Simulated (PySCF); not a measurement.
# NClO (nitrosyl chloride): SVWN5/STO-6G

Aim: the vertical singlet–triplet gap of NClO (nitrosyl chloride) at SVWN5/STO-6G, from 2 runs. The job is set up through a Python script.

The calculation is run with PySCF 2.14.0.

19 further runs of the same task are left out: 9 that didn't finish, 10 set aside as unsound or not needed.

**Experimental background.**

Nitrosyl chloride is a bent triatomic molecule in which nitrogen is the central atom, bonded to oxygen and to chlorine. The properties below refer to the gas and are compiled values from reference works.

The Cl–N–O angle is 113.3° in the r0 structure, which is an effective geometry for the ground vibrational level [6]. The rotational constants of that level are A0 = 2.849 cm⁻¹, B0 = 0.191 cm⁻¹ and C0 = 0.179 cm⁻¹ [6]. Since B0 and C0 differ by only 0.012 cm⁻¹ while A0 is some fifteen times larger, the molecule is a near-prolate asymmetric top. Its total dipole moment is 1.9 D [5], and its first ionisation energy is 10.87 ± 0.01 eV [4].

The enthalpy of formation of the gas from the elements is 51.71 kJ/mol at 298.15 K [1]; a second work lists the standard value as 51.7 kJ/mol [3]. For the ideal gas at 0 K it is 12.83 ± 0.2 kcal/mol [2], or about 54 kJ/mol. The difference of about 2 kJ/mol between the two temperatures is in line with the heat contents involved, as the elements together take up slightly more heat on warming than the compound does. Zero-point motion makes the 0 K enthalpy higher, by roughly 0.7 kcal/mol, than the static energy difference between the molecule and its elements.

Sources

[1] a printed reference work, on standard thermodynamic data of inorganic substances
[2] a printed reference work, on enthalpies of formation of small gas molecules
[3] a printed reference work, on standard thermodynamic properties of inorganic substances
[4] a printed reference work, on gas-phase ionization energies and ion thermochemistry of chlorine compounds
[5] a printed reference work, on dielectric and surface properties of inorganic substances
[6] a printed reference work, on rotational constants and geometry of small molecules

This is context; the session makes no direct comparison.

## (1) Starting point

The species is NClO (3 atoms), meant as a singlet with charge 0. As SMILES, `O=NCl`. Geometry: relaxed at PBE0-D4/def2-TZVP.

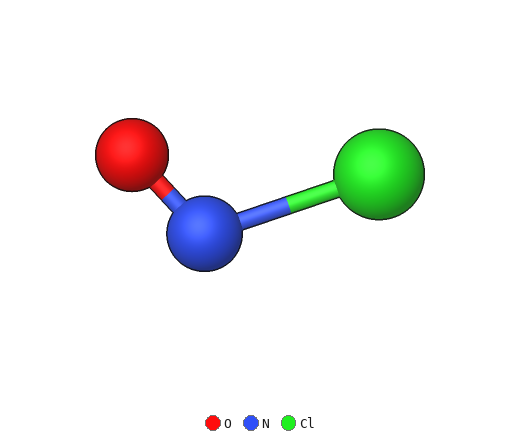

Viewed from a chosen angle; oxygen red, nitrogen blue, chlorine green.

## (2) The energy at SVWN5/STO-6G

File job.py:

```python
# nitrosyl chloride
from pyscf import gto, dft

mol = gto.Mole()
mol.atom = '''
O    1.000080  -0.338330   0.513880
N    0.052050  -0.599550  -0.035840
Cl  -1.052130   0.937900  -0.478040
'''
mol.charge = 0
mol.verbose = 4
mol.basis = 'sto-6g'
mol.max_memory = 1860
mol.build()

mf = dft.RKS(mol, xc='svwn')
mf.conv_tol = 1e-10
mf.grids.level = 5
mf.kernel()
if not mf.converged:
    mf = mf.newton().run(mf.mo_coeff, mf.mo_occ)

e_final = mf.e_tot
print('E = %.10f Eh' % e_final)
```

Started as:

```sh
$ OMP_NUM_THREADS=1 python job.py
```

Output:

```text
PySCF version 2.14.0

[INPUT] num. atoms = 3
[INPUT] num. electrons = 32
[INPUT] charge = 0
[INPUT] spin (= nelec alpha-beta = 2S) = 0
[INPUT] symmetry False subgroup None
[INPUT] Mole.unit = angstrom
[INPUT] Symbol           X                Y                Z      unit          X                Y                Z       unit  Magmom
[INPUT]  1 O      1.000080000000  -0.338330000000   0.513880000000 AA    1.889877302655  -0.639351039724   0.971092460891 Bohr   0.0
[INPUT]  2 N      0.052050000000  -0.599550000000  -0.035840000000 AA    0.098360244784  -1.132985297983  -0.067727784304 Bohr   0.0
[INPUT]  3 Cl    -1.052130000000   0.937900000000  -0.478040000000 AA   -1.988237547439   1.772374132230  -0.903364676587 Bohr   0.0

nuclear repulsion = 86.2494625031143
number of shells = 11
number of NR pGTOs = 114
number of NR cGTOs = 19
basis = sto-6g
ecp = {}

******** <class 'pyscf.dft.rks.RKS'> ********
method = RKS
initial guess = minao
damping factor = 0
level_shift factor = 0
DIIS = <class 'pyscf.scf.diis.CDIIS'>
diis_start_cycle = 1
diis_space = 8
diis_damp = 0
SCF conv_tol = 1e-10
SCF conv_tol_grad = None
SCF max_cycles = 50
direct_scf = True
direct_scf_tol = 1e-13
XC library pyscf.dft.libxc version 7.0.0
    S. Lehtola, C. Steigemann, M. J.T. Oliveira, and M. A.L. Marques.,  SoftwareX 7, 1–5 (2018)
XC functionals = svwn
    P. A. M. Dirac.,  Math. Proc. Cambridge Philos. Soc. 26, 376 (1930)
    F. Bloch.,  Z. Phys. 57, 545 (1929)
    S. H. Vosko, L. Wilk, and M. Nusair.,  Can. J. Phys. 58, 1200 (1980)
radial grids:
    Treutler-Ahlrichs [JCP 102, 346 (1995); DOI:10.1063/1.469408] (M4) radial grids

becke partition: Becke, JCP 88, 2547 (1988); DOI:10.1063/1.454033
pruning grids: <function nwchem_prune>
grids dens level: 5
symmetrized grids: False
atomic radii adjust function: <function treutler_atomic_radii_adjust>
small_rho_cutoff = 0
Set gradient conv threshold to 1e-05
Initial guess from minao.
tot grids = 128144
init E= -585.715789383365
  HOMO = -0.275268753828542  LUMO = -0.0881142502387472  gap/eV = 5.09273
cycle= 1 E= -585.32876220938  delta_E= 0.387  |g|= 0.485  |ddm|= 2.72
  HOMO = -0.0738461188930138  LUMO = -0.0702665464502768  gap/eV = 0.09741
cycle= 2 E= -582.54118331771  delta_E= 2.79  |g|= 1.62  |ddm|=  4.4
  HOMO = -0.176189787990189  LUMO = -0.0240971759626455  gap/eV = 4.13865
cycle= 3 E= -585.041035118459  delta_E= -2.5  |g|= 1.21  |ddm|= 4.49
  HOMO = -0.176167145151275  LUMO = -0.069007663159509  gap/eV = 2.91596
cycle= 4 E= -585.446318984993  delta_E= -0.405  |g|= 0.178  |ddm|= 1.23
  HOMO = -0.182310310801942  LUMO = -0.0837595369744235  gap/eV = 2.68170
cycle= 5 E= -585.453305527968  delta_E= -0.00699  |g|= 0.142  |ddm|= 0.14
  HOMO = -0.182448530760106  LUMO = -0.0866222795987022  gap/eV = 2.60757
cycle= 6 E= -585.457763980762  delta_E= -0.00446  |g|= 0.113  |ddm|= 0.0888
  HOMO = -0.183041371393943  LUMO = -0.0917714046195091  gap/eV = 2.48358
cycle= 7 E= -585.460896874419  delta_E= -0.00313  |g|= 0.0875  |ddm|= 0.0652
  HOMO = -0.181333104483512  LUMO = -0.0986021059682904  gap/eV = 2.25123
cycle= 8 E= -585.465311010374  delta_E= -0.00441  |g|= 0.00697  |ddm|= 0.186
  HOMO = -0.181238175578996  LUMO = -0.0995625948285001  gap/eV = 2.22251
cycle= 9 E= -585.465330728462  delta_E= -1.97e-05  |g|= 0.00303  |ddm|= 0.0211
  HOMO = -0.181326285204198  LUMO = -0.0993240885109214  gap/eV = 2.23139
cycle= 10 E= -585.465335712332  delta_E= -4.98e-06  |g|= 0.000106  |ddm|= 0.00682
  HOMO = -0.181324095860804  LUMO = -0.0993341707850665  gap/eV = 2.23106
cycle= 11 E= -585.465335718311  delta_E= -5.98e-09  |g|= 2.47e-06  |ddm|= 0.000241
  HOMO = -0.181324007051358  LUMO = -0.0993343814145771  gap/eV = 2.23105
cycle= 12 E= -585.465335718314  delta_E= -2.73e-12  |g|= 9.5e-07  |ddm|= 6.61e-06
  HOMO = -0.181324145919354  LUMO = -0.0993339818183878  gap/eV = 2.23107
Extra cycle  E= -585.465335718303  delta_E= 1.07e-11  |g|= 4.67e-06  |ddm|= 1.17e-05
converged SCF energy = -585.465335718303
E = -585.4653357183 Eh
```

Run time: 2.3 s. Hardware: 1 thread of Arm Neoverse V1, shared host; peak memory 0.14 GiB.

## (3) The triplet at the same level

File calc.py:

```python
from pyscf import gto, dft

mol = gto.M(
    atom='O 1.000080 -0.338330 0.513880; N 0.052050 -0.599550 -0.035840; Cl -1.052130 0.937900 -0.478040',
    max_memory=1860,
    spin=2,
    basis='sto-6g',
    verbose=4,
)

mf = dft.UKS(mol)
mf.xc = 'svwn'
mf.conv_tol = 1e-10
mf.grids.level = 5
mf.kernel()
if not mf.converged:
    mf = mf.newton().run(mf.mo_coeff, mf.mo_occ)

e_tot = mf.e_tot
print('Final energy', e_tot)
```

Started as:

```sh
$ OMP_NUM_THREADS=1 python calc.py
```

Output:

```text
PySCF version 2.14.0

[INPUT] num. atoms = 3
[INPUT] num. electrons = 32
[INPUT] charge = 0
[INPUT] spin (= nelec alpha-beta = 2S) = 2
[INPUT] symmetry False subgroup None
[INPUT] Mole.unit = angstrom
[INPUT] Symbol           X                Y                Z      unit          X                Y                Z       unit  Magmom
[INPUT]  1 O      1.000080000000  -0.338330000000   0.513880000000 AA    1.889877302655  -0.639351039724   0.971092460891 Bohr   0.0
[INPUT]  2 N      0.052050000000  -0.599550000000  -0.035840000000 AA    0.098360244784  -1.132985297983  -0.067727784304 Bohr   0.0
[INPUT]  3 Cl    -1.052130000000   0.937900000000  -0.478040000000 AA   -1.988237547439   1.772374132230  -0.903364676587 Bohr   0.0

nuclear repulsion = 86.2494625031143
number of shells = 11
number of NR pGTOs = 114
number of NR cGTOs = 19
basis = sto-6g
ecp = {}

******** <class 'pyscf.dft.uks.UKS'> ********
method = UKS
initial guess = minao
damping factor = 0
level_shift factor = 0
DIIS = <class 'pyscf.scf.diis.CDIIS'>
diis_start_cycle = 1
diis_space = 8
diis_damp = 0
SCF conv_tol = 1e-10
SCF conv_tol_grad = None
SCF max_cycles = 50
direct_scf = True
direct_scf_tol = 1e-13
number electrons alpha = 17  beta = 15
XC library pyscf.dft.libxc version 7.0.0
    S. Lehtola, C. Steigemann, M. J.T. Oliveira, and M. A.L. Marques.,  SoftwareX 7, 1–5 (2018)
XC functionals = svwn
    P. A. M. Dirac.,  Math. Proc. Cambridge Philos. Soc. 26, 376 (1930)
    F. Bloch.,  Z. Phys. 57, 545 (1929)
    S. H. Vosko, L. Wilk, and M. Nusair.,  Can. J. Phys. 58, 1200 (1980)
radial grids:
    Treutler-Ahlrichs [JCP 102, 346 (1995); DOI:10.1063/1.469408] (M4) radial grids

becke partition: Becke, JCP 88, 2547 (1988); DOI:10.1063/1.454033
pruning grids: <function nwchem_prune>
grids dens level: 5
symmetrized grids: False
atomic radii adjust function: <function treutler_atomic_radii_adjust>
small_rho_cutoff = 0
Set gradient conv threshold to 1e-05
tot grids = 128144
init E= -585.715789383365
[... the frontier-level lines of each cycle are left out ...]


cycle= 1 E= -585.336032114156  delta_E= 0.38  |g|= 0.225  |ddm|= 2.06


cycle= 2 E= -585.21851801703  delta_E= 0.118  |g|= 0.496  |ddm|= 0.954


cycle= 3 E= -585.36874791272  delta_E= -0.15  |g|= 0.0816  |ddm|= 0.613


cycle= 4 E= -585.37216937217  delta_E= -0.00342  |g|= 0.0351  |ddm|= 0.252


cycle= 5 E= -585.373848914034  delta_E= -0.00168  |g|= 0.00237  |ddm|= 0.101


cycle= 6 E= -585.373854413121  delta_E= -5.5e-06  |g|= 0.000434  |ddm|= 0.00964


cycle= 7 E= -585.373854652883  delta_E= -2.4e-07  |g|= 4.4e-05  |ddm|= 0.00174


cycle= 8 E= -585.37385465591  delta_E= -3.03e-09  |g|= 1.34e-05  |ddm|= 0.000219


cycle= 9 E= -585.373854656129  delta_E= -2.19e-10  |g|= 7.03e-07  |ddm|= 7.21e-05


cycle= 10 E= -585.373854656131  delta_E= -1.36e-12  |g|= 1.38e-07  |ddm|= 5.94e-06


Extra cycle  E= -585.373854656131  delta_E= 2.27e-13  |g|= 3.59e-07  |ddm|= 1.74e-06
converged SCF energy = -585.373854656131  <S^2> = 2.0004947  2S+1 = 3.0003298
Final energy -585.3738546561306
```

Wall time 2.8 s (1 thread of Arm Neoverse V1, shared host); peak memory 0.14 GiB.

## (4) Results

Level: SVWN5/STO-6G.

| quantity | value |
| --- | --- |
| singlet: total energy | -585.46534 Eh |
| singlet: dipole moment | 2.01 D |
| singlet: HOMO energy | -4.93 eV |
| singlet: LUMO energy | -2.70 eV |
| singlet: HOMO–LUMO gap | 2.23 eV |
| triplet: total energy | -585.37385 Eh |
| triplet: dipole moment | 0.83 D |
| triplet: HOMO energy (highest over α and β) | -1.97 eV |
| triplet: ⟨S²⟩ | 2.000 |
| vertical energy of the triplet above the singlet | 2.489 eV |

In words: At this shape the triplet lies 2.49 eV (240 kJ/mol) above the singlet. In a minimal basis such a difference can be off by several eV, whatever the method.
